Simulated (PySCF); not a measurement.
**NF3: field gradients at the nuclei**

How much do the quadrupole couplings of NF3 depend on the level of theory? Each job file holds the settings and the coordinates that a driver script hands to the program.

Computed with PySCF 2.14.0, density-fitted response routines (the levels named in each step, unless a step's input says otherwise).

**Experimental background.**

NF₃ is a trigonal pyramid with three equivalent N–F single bonds and a lone pair on nitrogen. Reference works give the bond length as 1.371 Å [4], 1.37 Å [5] and 1.36 ± 0.02 Å [6], and the F–N–F angle as 102.1° [5], 102.3° [7] and 102.5 ± 1.5° [6]. These compiled geometries are a guide rather than a fine test.

The compiled rotational constants are more precise: B₀ = 0.356282 cm⁻¹ for the ¹⁴N species [9], and 10680.96 MHz perpendicular to the symmetry axis, from rotational spectroscopy [10]. After conversion of units they agree to about one part in 10⁵. A bond length of 1.371 Å with an angle of 102.1° reproduces them to about 0.1%, whereas 1.36 Å with 102.5° gives a constant more than 1% too large, though still within the uncertainty of that bond length.

Two compiled fundamentals belong to the N–F stretches: ν₁, the symmetric one, at 1032 cm⁻¹ and ν₃, the degenerate one, at 905 cm⁻¹ [13].

The mean N–F bond energy is compiled as 66.7 kcal/mol [8]. Removing the first fluorine, NF₃ → NF₂ + F, takes 58.4 ± 4.4 kcal/mol [3], a different quantity. This was derived through a thermochemical cycle from the N₂F₄ dissociation enthalpy, measured by mass spectrometry, and literature formation enthalpies, among them −29.7 ± 1.8 kcal/mol for NF₃, quoted from earlier work [3].

For the formation enthalpy of the gas, reference works give a standard value of −132.1 kJ/mol [1], about −32 kcal/mol, and −30.06 ± 0.3 kcal/mol for the ideal gas at 0 K [2]. The gap between these two has the sign and rough size expected for warming from 0 K to room temperature. Putting the standard value into the cycle would raise the first dissociation energy by about 2 kcal/mol, well inside its uncertainty.

A static calculation should give harmonic stretching wavenumbers roughly 20 cm⁻¹ above the fundamentals, an equilibrium rotational constant slightly above B₀, and an atomisation energy larger by the zero-point energy, roughly 6 kcal/mol.

The compiled dipole moments are small and close together: 0.23 D [5], 0.235 D [11] and 0.24 D [12]. Reference works also give a ¹⁴N quadrupole coupling with a magnitude of 7.07 MHz in the gas [14] (the constant along the symmetry axis is negative) and an average ground-state dipole polarizability of 3.62 × 10⁻²⁴ cm³ [15]. The latter is a static value that likely includes a vibrational part, so a purely electronic polarizability should come out clearly lower. The compiled first ionisation energy, 13.2 eV [16], is an old value; the modern one is near 13 eV.

Sources

[1] a printed reference work, on standard thermodynamic data of inorganic substances
[2] a printed reference work, on enthalpies of formation of small gas molecules
[3] "Mass Spectrometric Study of NF2, NF3, N2F2, and N2F4" (1961, doi:10.6028/jres.065A.041)
[4] a printed reference work, on bond lengths, covalent radii and electronegativity differences
[5] a printed reference work, on dipole moments and bond data of small molecules
[6] a printed reference work, on bond lengths and angles of inorganic molecules
[7] a printed reference work, on bond angles and electron pair repulsion in molecules
[8] a printed reference work, on polar covalence and bond energies of gaseous halides
[9] a printed reference work, on rotational constants and geometries of four-atomic molecules
[10] a printed reference work, on rotational energy levels of symmetric rotor molecules
[11] a printed reference work, on permittivity and dipole moments of gases
[12] a printed reference work, on molecular shape and dipole moments of molecules
[13] a printed reference work, on rotational constants, vibrational frequencies and rotation barriers of molecules
[14] a printed reference work, on nuclear quadrupole resonance of inorganic compounds
[15] a printed reference work, on average electric dipole polarizabilities of molecules
[16] a printed reference work, on ionisation energies of atoms and small molecules

The runs below aren't set against these values.

## 1. The starting structure

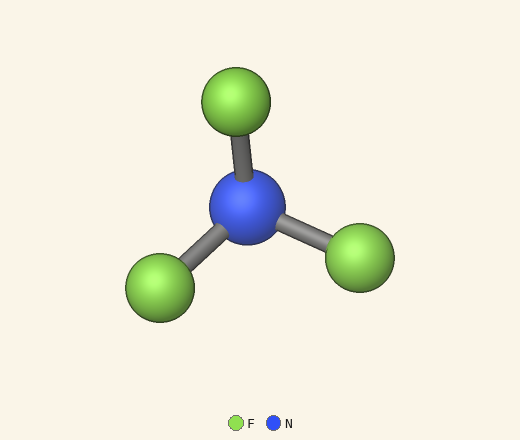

Start, viewed from a chosen angle; fluorine green, nitrogen blue.

As a file:

```xyz
4

F     1.2011   -0.2646   -0.1150
N    -0.0004   -0.0028    0.4637
F    -0.3706    1.1735   -0.1068
F    -0.8302   -0.9067   -0.1201
```

## 2. Geometry, PBE0-D3(BJ)/def2-TZVP

The input, job.txt:

```
{"job": {"xc": "PBE0", "basis": "def2-TZVP", "d3": "d3bj", "grid": 2, "kind": "geom"}, "charge": 0, "multiplicity": 1}
F      1.201070    -0.264630    -0.114980
N     -0.000360    -0.002800     0.463740
F     -0.370650     1.173470    -0.106820
F     -0.830240    -0.906700    -0.120090
```

The program printed:

```text
step   0  E = -353.90593587  max force = 0.013836
step   1  E = -353.90551685  max force = 0.015428
step   2  E = -353.90624650  max force = 0.003146
step   3  E = -353.90627169  max force = 0.000052
step   4  E = -353.90627186  max force = 0.000046
optimisation converged
```

Wall time 12 s (4 threads of Arm Neoverse V1, shared host); peak memory 0.45 GiB.

It ended at:

```xyz
4

F     1.1937   -0.2599   -0.1216
N     0.0005   -0.0019    0.4790
F    -0.3716    1.1645   -0.1142
F    -0.8228   -0.9034   -0.1214
```

## 3. Field gradients, PBE0/pcJ-2

The input, job.txt:

```
{"job": {"kind": "efgt", "xc": "PBE0", "basis": "pcJ-2"}, "charge": 0, "multiplicity": 1}
F      1.193746    -0.259850    -0.121554
N      0.000522    -0.001940     0.479032
F     -0.371611     1.164507    -0.114190
F     -0.822837    -0.903377    -0.121438
```

The program printed:

```text
coarse grid: 4320 points
cycle   1  E = -353.7076290893  dE =  6.537e-01  |g| = 1.109e+00  |ddm| = 1.555e+00
cycle   2  E = -353.1535596295  dE =  5.541e-01  |g| = 2.275e+00  |ddm| = 1.206e+00
cycle   3  E = -353.9139379723  dE = -7.604e-01  |g| = 6.711e-02  |ddm| = 7.533e-01
cycle   4  E = -353.9145249071  dE = -5.869e-04  |g| = 3.535e-02  |ddm| = 4.541e-02
cycle   5  E = -353.9146778474  dE = -1.529e-04  |g| = 4.572e-03  |ddm| = 1.421e-02
cycle   6  E = -353.9146815247  dE = -3.677e-06  |g| = 9.520e-04  |ddm| = 3.647e-03
final grid: 56688 points
cycle   7  E = -353.9132495231  dE = -6.160e-05  |g| = 2.877e-03  |ddm| = 1.419e-02
cycle   8  E = -353.9132483482  dE =  1.175e-06  |g| = 3.696e-03  |ddm| = 2.998e-03
cycle   9  E = -353.9132504976  dE = -2.149e-06  |g| = 8.385e-04  |ddm| = 1.859e-03
cycle  10  E = -353.9132505890  dE = -9.146e-08  |g| = 2.083e-04  |ddm| = 3.440e-04
cycle  11  E = -353.9132505950  dE = -5.982e-09  |g| = 1.610e-05  |ddm| = 1.230e-04
cycle  12  E = -353.9132505951  dE = -6.526e-11  |g| = 5.958e-06  |ddm| = 1.701e-05
converged SCF energy = -353.9132505951

Field-gradient tensors (au): xx yy zz xy xz yz
  0 F     2.61353   -1.63816   -0.97537   -0.96291   -2.30420    0.49888
  1 N     0.78445    0.78440   -1.56885    0.00004   -0.00294    0.00905
  2 F    -1.41262    2.41594   -1.00332   -1.35954    0.70966   -2.22440
  3 F     0.27788    0.69828   -0.97616    2.32457    1.58898    1.74100
```

Wall time 3.6 s (4 threads of Arm Neoverse V1, shared host); peak memory 0.58 GiB.

## 4. Field gradients, PBE/def2-TZVPP

The input, job.txt:

```
{"job": {"kind": "efgt", "xc": "PBE", "basis": "def2-TZVPP"}, "charge": 0, "multiplicity": 1}
F      1.193746    -0.259850    -0.121554
N      0.000522    -0.001940     0.479032
F     -0.371611     1.164507    -0.114190
F     -0.822837    -0.903377    -0.121438
```

The program printed:

```text
coarse grid: 4320 points
cycle   1  E = -353.7338428414  dE =  6.792e-01  |g| = 1.068e+00  |ddm| = 1.746e+00
cycle   2  E = -352.6358041285  dE =  1.098e+00  |g| = 2.902e+00  |ddm| = 1.541e+00
cycle   3  E = -353.9191763896  dE = -1.283e+00  |g| = 7.471e-02  |ddm| = 1.158e+00
cycle   4  E = -353.9197562746  dE = -5.799e-04  |g| = 3.616e-02  |ddm| = 8.552e-02
cycle   5  E = -353.9199827963  dE = -2.265e-04  |g| = 2.533e-03  |ddm| = 2.645e-02
cycle   6  E = -353.9199834756  dE = -6.793e-07  |g| = 1.479e-03  |ddm| = 2.054e-03
final grid: 56688 points
cycle   7  E = -353.9282269704  dE = -3.599e-05  |g| = 5.217e-03  |ddm| = 1.645e-02
cycle   8  E = -353.9282088879  dE =  1.808e-05  |g| = 1.158e-02  |ddm| = 8.810e-03
cycle   9  E = -353.9282309559  dE = -2.207e-05  |g| = 1.424e-03  |ddm| = 6.282e-03
cycle  10  E = -353.9282312229  dE = -2.670e-07  |g| = 2.397e-04  |ddm| = 9.126e-04
cycle  11  E = -353.9282312299  dE = -6.994e-09  |g| = 1.575e-04  |ddm| = 2.388e-04
cycle  12  E = -353.9282312338  dE = -3.869e-09  |g| = 9.545e-06  |ddm| = 7.746e-05
cycle  13  E = -353.9282312338  dE = -1.279e-11  |g| = 1.690e-06  |ddm| = 5.663e-06
converged SCF energy = -353.9282312338

Field-gradient tensors (au): xx yy zz xy xz yz
  0 F     2.46653   -1.54214   -0.92439   -0.90791   -2.18180    0.47254
  1 N     0.70552    0.70546   -1.41098    0.00003   -0.00267    0.00816
  2 F    -1.32963    2.28035   -0.95073   -1.28186    0.67195   -2.10629
  3 F     0.26434    0.66064   -0.92499    2.19169    1.50451    1.64865
```

It took 2.5 s on 4 threads of Arm Neoverse V1, shared host; peak memory 0.58 GiB.

## 5. Field gradients, B3LYP/def2-TZVPP

The input, job.txt:

```
{"job": {"kind": "efgt", "xc": "B3LYP", "basis": "def2-TZVPP"}, "charge": 0, "multiplicity": 1}
F      1.193746    -0.259850    -0.121554
N      0.000522    -0.001940     0.479032
F     -0.371611     1.164507    -0.114190
F     -0.822837    -0.903377    -0.121438
```

The program printed:

```text
coarse grid: 4320 points
cycle   1  E = -354.0267505555  dE =  6.738e-01  |g| = 1.126e+00  |ddm| = 1.733e+00
cycle   2  E = -353.3092012502  dE =  7.175e-01  |g| = 2.500e+00  |ddm| = 1.435e+00
cycle   3  E = -354.2405295611  dE = -9.313e-01  |g| = 6.796e-02  |ddm| = 9.515e-01
cycle   4  E = -354.2411718026  dE = -6.422e-04  |g| = 2.978e-02  |ddm| = 4.808e-02
cycle   5  E = -354.2412873615  dE = -1.156e-04  |g| = 5.073e-03  |ddm| = 1.311e-02
cycle   6  E = -354.2412919121  dE = -4.551e-06  |g| = 9.357e-04  |ddm| = 4.536e-03
final grid: 56688 points
cycle   7  E = -354.2439433520  dE = -1.786e-05  |g| = 1.243e-03  |ddm| = 8.822e-03
cycle   8  E = -354.2439434475  dE = -9.550e-08  |g| = 7.508e-04  |ddm| = 1.210e-03
cycle   9  E = -354.2439435090  dE = -6.151e-08  |g| = 3.115e-04  |ddm| = 5.336e-04
cycle  10  E = -354.2439435175  dE = -8.548e-09  |g| = 1.683e-04  |ddm| = 1.839e-04
cycle  11  E = -354.2439435223  dE = -4.740e-09  |g| = 1.087e-05  |ddm| = 9.147e-05
cycle  12  E = -354.2439435223  dE = -1.984e-11  |g| = 4.656e-06  |ddm| = 9.515e-06
converged SCF energy = -354.2439435223

Field-gradient tensors (au): xx yy zz xy xz yz
  0 F     2.61441   -1.64173   -0.97268   -0.96408   -2.31868    0.50212
  1 N     0.78672    0.78661   -1.57333    0.00004   -0.00299    0.00913
  2 F    -1.41622    2.41680   -1.00059   -1.36098    0.71419   -2.23857
  3 F     0.27622    0.69701   -0.97324    2.32705    1.59896    1.75206
```

It took 1.9 s on 4 threads of Arm Neoverse V1, shared host; peak memory 0.58 GiB.

## 6. Field gradients, CAM-B3LYP/def2-TZVPP

The input, job.txt:

```
{"job": {"kind": "efgt", "xc": "CAM-B3LYP", "basis": "def2-TZVPP"}, "charge": 0, "multiplicity": 1}
F      1.193746    -0.259850    -0.121554
N      0.000522    -0.001940     0.479032
F     -0.371611     1.164507    -0.114190
F     -0.822837    -0.903377    -0.121438
```

The program printed:

```text
coarse grid: 4320 points
cycle   1  E = -353.9194376569  dE =  6.457e-01  |g| = 1.165e+00  |ddm| = 1.716e+00
cycle   2  E = -353.5487820910  dE =  3.707e-01  |g| = 2.051e+00  |ddm| = 1.271e+00
cycle   3  E = -354.1560252846  dE = -6.072e-01  |g| = 7.019e-02  |ddm| = 7.493e-01
cycle   4  E = -354.1567873460  dE = -7.621e-04  |g| = 3.371e-02  |ddm| = 5.528e-02
cycle   5  E = -354.1569432312  dE = -1.559e-04  |g| = 5.530e-03  |ddm| = 1.745e-02
cycle   6  E = -354.1569550809  dE = -1.185e-05  |g| = 1.383e-03  |ddm| = 7.465e-03
cycle   7  E = -354.1569567039  dE = -1.623e-06  |g| = 1.837e-04  |ddm| = 4.023e-03
final grid: 56688 points
cycle   8  E = -354.1593471118  dE = -1.391e-05  |g| = 9.936e-04  |ddm| = 6.984e-03
cycle   9  E = -354.1593472484  dE = -1.367e-07  |g| = 2.619e-04  |ddm| = 8.188e-04
cycle  10  E = -354.1593472556  dE = -7.138e-09  |g| = 2.841e-04  |ddm| = 3.024e-04
cycle  11  E = -354.1593472675  dE = -1.189e-08  |g| = 4.420e-05  |ddm| = 1.360e-04
cycle  12  E = -354.1593472682  dE = -7.013e-10  |g| = 1.506e-05  |ddm| = 5.989e-05
converged SCF energy = -354.1593472682

Field-gradient tensors (au): xx yy zz xy xz yz
  0 F     2.62489   -1.64661   -0.97828   -0.96747   -2.33291    0.50524
  1 N     0.80889    0.80882   -1.61770    0.00003   -0.00305    0.00937
  2 F    -1.42011    2.42655   -1.00644   -1.36590    0.71852   -2.25228
  3 F     0.27831    0.70057   -0.97888    2.33538    1.60875    1.76280
```

Wall time 2 s (4 threads of Arm Neoverse V1, shared host); peak memory 0.58 GiB.

## 7. Field gradients, HF/def2-TZVPP

The input, job.txt:

```
{"job": {"kind": "efgt", "xc": "HF", "basis": "def2-TZVPP"}, "charge": 0, "multiplicity": 1}
F      1.193746    -0.259850    -0.121554
N      0.000522    -0.001940     0.479032
F     -0.371611     1.164507    -0.114190
F     -0.822837    -0.903377    -0.121438
```

The program printed:

```text
final grid: 56688 points
cycle   1  E = -352.4443414401  dE =  5.377e-01  |g| = 1.128e+00  |ddm| = 1.709e+00
cycle   2  E = -352.5634339373  dE = -1.191e-01  |g| = 9.483e-01  |ddm| = 1.039e+00
cycle   3  E = -352.6945452214  dE = -1.311e-01  |g| = 8.613e-02  |ddm| = 3.680e-01
cycle   4  E = -352.6976667070  dE = -3.121e-03  |g| = 3.975e-02  |ddm| = 9.211e-02
cycle   5  E = -352.6985310881  dE = -8.644e-04  |g| = 1.166e-02  |ddm| = 5.835e-02
cycle   6  E = -352.6986425613  dE = -1.115e-04  |g| = 2.190e-03  |ddm| = 2.734e-02
cycle   7  E = -352.6986452947  dE = -2.733e-06  |g| = 5.269e-04  |ddm| = 4.134e-03
cycle   8  E = -352.6986455128  dE = -2.181e-07  |g| = 1.772e-04  |ddm| = 1.180e-03
cycle   9  E = -352.6986455347  dE = -2.194e-08  |g| = 3.898e-05  |ddm| = 3.005e-04
cycle  10  E = -352.6986455357  dE = -1.027e-09  |g| = 7.302e-06  |ddm| = 6.366e-05
cycle  11  E = -352.6986455357  dE = -2.586e-11  |g| = 2.924e-06  |ddm| = 1.165e-05
converged SCF energy = -352.6986455357

Field-gradient tensors (au): xx yy zz xy xz yz
  0 F     2.90259   -1.83620   -1.06639   -1.07342   -2.56311    0.55492
  1 N     0.94425    0.94422   -1.88847    0.00002   -0.00355    0.01094
  2 F    -1.58482    2.68229   -1.09747   -1.51526    0.78934   -2.47434
  3 F     0.29919    0.76794   -1.06713    2.59093    1.76757    1.93659
```

It took 0.5 s on 4 threads of Arm Neoverse V1, shared host; peak memory 0.58 GiB.

## 8. The levels side by side

Largest principal value Vzz, in atomic units:

```
    atom  PBE0/pcJ-2  PBE/def2-TZVPP  B3LYP/def2-TZVPP  CAM-B3LYP/def2-TZVPP  HF/def2-TZVPP
      F1      3.9499          3.7327            3.9630                3.9824         4.3939
      N2     -1.5689         -1.4110           -1.5734               -1.6177        -1.8885
      F3      3.9502          3.7329            3.9632                3.9825         4.3940
      F4      3.9500          3.7327            3.9630                3.9824         4.3939
CPU time       4.3 s           4.6 s             2.4 s                 2.6 s          0.7 s
```

Couplings eQVzz/h in MHz (234.9647 × Q in barn × Vzz), with Q = 0.02044 (14N):

```csv
nucleus,PBE0/pcJ-2,PBE/def2-TZVPP,B3LYP/def2-TZVPP,CAM-B3LYP/def2-TZVPP,HF/def2-TZVPP
14N (atom 2),-7.535,-6.777,-7.556,-7.770,-9.070
```

## 9. Outcome

| quantity | value |
| --- | --- |
| coupling of 14N (atom 2), PBE0/pcJ-2 | -7.535 MHz |

**Reading.** The largest coupling, that of 14N, runs from -9.070 (HF/def2-TZVPP) to -6.777 MHz (PBE/def2-TZVPP). The gradients are non-relativistic, at the equilibrium geometry and in principal axes; measured couplings hold vibrational averaging and refer to the inertial axes. The def2 sets are stiff near the nuclei, which limits their accuracy.
